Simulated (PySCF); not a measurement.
# LiBr (SMILES [Li][Br]) at TPSS/aug-cc-pVTZ

Aim: the vertical ionisation energy of LiBr at TPSS/aug-cc-pVTZ, from 2 runs. The job is set up through a Python script.

Program for the calculation: PySCF 2.14.0.

3 further runs of the same task are left out: 3 set aside as unsound or not needed.

**What is known from experiment.**

**Q: How long is the bond?**
A: The equilibrium Li–Br distance in the gas-phase molecule is $2.17$ Å, a compiled value [4]. The rotational constant of the $X\,^1\Sigma^+$ ground state, compiled from molecular spectroscopy, is $B_e = 0.5554\ \mathrm{cm^{-1}}$ [6]. The two agree if the lithium is $^7\mathrm{Li}$; with $^6\mathrm{Li}$ the constant would be about 15% larger at the same distance.

**Q: What is the vibrational frequency?**
A: The compiled harmonic constant of the ground state is $\omega_e = 563.2\ \mathrm{cm^{-1}}$ [6]. Another reference work gives $563\ \mathrm{cm^{-1}}$ as the fundamental [1]. That label is doubtful, because anharmonicity puts the fundamental several $\mathrm{cm^{-1}}$ below $\omega_e$. A calculated harmonic frequency is best set beside the first value.

**Q: How strong is the bond?**
A: Reference works give a dissociation energy $D_e$ of $423\ \mathrm{kJ/mol}$, to neutral atoms rather than ions [1], a diatomic bond strength of $418\ \mathrm{kJ/mol}$ [2], and an experimental bond energy of $101\ \mathrm{kcal/mol}$ [3]. In common units these span about $5\ \mathrm{kJ/mol}$, so they suit a general comparison better than a fine test.

**Q: How large is the dipole moment?**
A: Compiled gas-phase values are $7.23$ D [4], $7.27$ D [5] and $24.26 \times 10^{-30}\ \mathrm{C\,m}$ [1]. The last equals the second after conversion, and the whole spread is below 1%.

**Q: What is known of the field gradient at bromine?**
A: The $^{79}\mathrm{Br}$ quadrupole coupling has a magnitude of $37.2\ \mathrm{MHz}$ in a compilation from 1955 [7]. This is an old value, and it does not fix the sign of the gradient.

Sources

[1] a printed reference work, on ionic bonding in gas-phase alkali halide molecules
[2] a printed reference work, on melting points, boiling points and bond dissociation energies
[3] a printed reference work, on polar covalence and bond energies of gaseous halides
[4] a printed reference work, on thermodynamic properties and molecular dipole moments tables
[5] a printed reference work, on bond lengths and dipole moments of small molecules
[6] a printed reference work, on spectroscopic constants of diatomic molecules
[7] a printed reference work, on nuclear quadrupole coupling in diatomic halides

The runs below aren't set against these values.

### Step 1. The system as given

LiBr has 2 atoms, charge 0, and is taken as a singlet. SMILES: `[Li][Br]`. The coordinates come from a PBE0-D4/def2-TZVP relaxation.

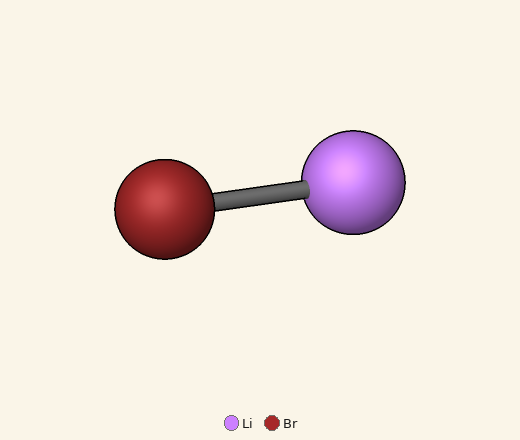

Viewed from a chosen angle; lithium purple, bromine red.

### Step 2. The energy at TPSS/aug-cc-pVTZ

File input.py:

```python
# [Li][Br]
from pyscf import gto, dft

molecule = gto.M(
    atom='''
Li      -0.910300       0.277700      -0.476100
Br       0.939700      -0.337900       0.480100
''',
    charge=0,
    basis='aug-cc-pvtz',
    verbose=4,
    max_memory=1860,
)

mf = dft.RKS(molecule, xc='tpss')
mf.conv_tol = 1e-10
mf.grids.level = 5
mf.kernel()
if not mf.converged:
    mf = mf.newton().run(mf.mo_coeff, mf.mo_occ)

e_tot = mf.e_tot
print('E(%s) = %.9f' % ('TPSS', e_tot))
```

The run is started by

```console
$ OMP_NUM_THREADS=1 python input.py
```

Output:

```text
PySCF version 2.14.0

[INPUT] num. atoms = 2
[INPUT] num. electrons = 38
[INPUT] charge = 0
[INPUT] spin (= nelec alpha-beta = 2S) = 0
[INPUT] symmetry False subgroup None
[INPUT] Mole.unit = angstrom
[INPUT] Symbol           X                Y                Z      unit          X                Y                Z       unit  Magmom
[INPUT]  1 Li    -0.910300000000   0.277700000000  -0.476100000000 AA   -1.720217691192   0.524776944792  -0.899698607905 Bohr   0.0
[INPUT]  2 Br     0.939700000000  -0.337900000000   0.480100000000 AA    1.775775639254  -0.638538457491   0.907257512404 Bohr   0.0

nuclear repulsion = 25.5866589896892
number of shells = 27
number of NR pGTOs = 186
number of NR cGTOs = 105
basis = aug-cc-pvtz
ecp = {}

******** <class 'pyscf.dft.rks.RKS'> ********
method = RKS
initial guess = minao
damping factor = 0
level_shift factor = 0
DIIS = <class 'pyscf.scf.diis.CDIIS'>
diis_start_cycle = 1
diis_space = 8
diis_damp = 0
SCF conv_tol = 1e-10
SCF conv_tol_grad = None
SCF max_cycles = 50
direct_scf = True
direct_scf_tol = 1e-13
XC library pyscf.dft.libxc version 7.0.0
    S. Lehtola, C. Steigemann, M. J.T. Oliveira, and M. A.L. Marques.,  SoftwareX 7, 1–5 (2018)
XC functionals = tpss
    J. Tao, J. P. Perdew, V. N. Staroverov, and G. E. Scuseria.,  Phys. Rev. Lett. 91, 146401 (2003)
    J. Tao, J. P. Perdew, V. N. Staroverov, and G. E. Scuseria.,  Phys. Rev. Lett. 91, 146401 (2003)
radial grids:
    Treutler-Ahlrichs [JCP 102, 346 (1995); DOI:10.1063/1.469408] (M4) radial grids

becke partition: Becke, JCP 88, 2547 (1988); DOI:10.1063/1.454033
pruning grids: <function nwchem_prune>
grids dens level: 5
symmetrized grids: False
atomic radii adjust function: <function treutler_atomic_radii_adjust>
small_rho_cutoff = 0
Set gradient conv threshold to 1e-05
Initial guess from minao.
tot grids = 86312
init E= -2580.62037259097
  HOMO = -0.320607084834537  LUMO = -0.0892602750161169  gap/eV = 6.29527
cycle= 1 E= -2581.68610259293  delta_E= -1.07  |g|= 0.293  |ddm|= 1.51
  HOMO = -0.147695577635778  LUMO = -0.0630310749138037  gap/eV = 2.30384
cycle= 2 E= -2581.67877468773  delta_E= 0.00733  |g|= 0.294  |ddm|= 0.863
  HOMO = -0.220063369196717  LUMO = -0.0647422068304619  gap/eV = 4.22650
cycle= 3 E= -2581.71046292811  delta_E= -0.0317  |g|= 0.127  |ddm|= 0.468
  HOMO = -0.210862392121669  LUMO = -0.0665340761101225  gap/eV = 3.92737
cycle= 4 E= -2581.71284592087  delta_E= -0.00238  |g|= 0.0076  |ddm|= 0.0887
  HOMO = -0.209778633740206  LUMO = -0.0659796555122165  gap/eV = 3.91297
cycle= 5 E= -2581.71285616277  delta_E= -1.02e-05  |g|= 0.00473  |ddm|= 0.0141
  HOMO = -0.209674237703781  LUMO = -0.0662503934081649  gap/eV = 3.90276
cycle= 6 E= -2581.71286336387  delta_E= -7.2e-06  |g|= 0.000382  |ddm|= 0.00444
  HOMO = -0.209744825959121  LUMO = -0.0662272973988092  gap/eV = 3.90531
cycle= 7 E= -2581.71286342636  delta_E= -6.25e-08  |g|= 3.4e-05  |ddm|= 0.000621
  HOMO = -0.209749170490327  LUMO = -0.0662312254057547  gap/eV = 3.90532
cycle= 8 E= -2581.71286342676  delta_E= -4.02e-10  |g|= 1.43e-06  |ddm|= 5.92e-05
  HOMO = -0.209749194622579  LUMO = -0.0662310237686929  gap/eV = 3.90533
cycle= 9 E= -2581.71286342678  delta_E= -2.55e-11  |g|= 2.41e-07  |ddm|= 2.7e-06
  HOMO = -0.209749206449746  LUMO = -0.0662309492336695  gap/eV = 3.90533
Extra cycle  E= -2581.71286342678  delta_E= 1.82e-12  |g|= 3.2e-07  |ddm|= 5.4e-07
converged SCF energy = -2581.71286342678
E(TPSS) = -2581.712863427
```

Run time: 9.9 s. Hardware: 1 thread of Intel Xeon Platinum 8488C (Sapphire Rapids), shared host; peak memory 0.55 GiB.

### Step 3. The doublet cation, same level

File input.py:

```python
from pyscf import gto, dft

mol = gto.Mole()
mol.atom = '''
Li    -1.720218     0.524777    -0.899699
Br     1.775776    -0.638538     0.907258
'''
mol.spin = 1
mol.unit = 'bohr'
mol.verbose = 3
mol.max_memory = 1860
mol.basis = 'aug-cc-pvtz'
mol.charge = 1
mol.build()

calc0 = dft.UKS(mol)
calc0.xc = 'tpss'
calc0.grids.level = 5
calc0.conv_tol = 1e-10
calc0.kernel()
if not calc0.converged:
    calc0 = calc0.newton().run(calc0.mo_coeff, calc0.mo_occ)

e_final = calc0.e_tot
print('E = %.10f Eh' % e_final)
```

The run is started by

```console
$ OMP_NUM_THREADS=1 python input.py
```

Output:

```text
WARN: HOMO -0.320607064823051 >= LUMO -0.320607064823052

converged SCF energy = -2581.36521399173  <S^2> = 0.75308606  2S+1 = 2.0030837
E = -2581.3652139917 Eh
```

Run time: 16 s. Hardware: 1 thread of Intel Xeon Platinum 8488C (Sapphire Rapids), shared host; peak memory 0.58 GiB.

### Step 4. Outcome

At TPSS/aug-cc-pVTZ:

| quantity | value |
| --- | --- |
| singlet LiBr: total energy | -2581.71286 Eh |
| singlet LiBr: dipole moment | 7.04 D |
| singlet LiBr: HOMO energy | -5.71 eV |
| singlet LiBr: LUMO energy | -1.80 eV |
| singlet LiBr: HOMO–LUMO gap | 3.91 eV |
| doublet cation: total energy | -2581.36521 Eh |
| doublet cation: HOMO energy (highest over α and β) | -13.74 eV |
| doublet cation: LUMO energy (lowest over α and β) | -13.29 eV |
| doublet cation: ⟨S²⟩ | 0.753 |
| vertical ionisation energy (to the doublet cation) | 9.460 eV |

The vertical ionisation energy comes to 9.46 eV (913 kJ/mol). −ε(HOMO) before ionisation, 5.71 eV, is 3.75 eV below this ionisation energy.
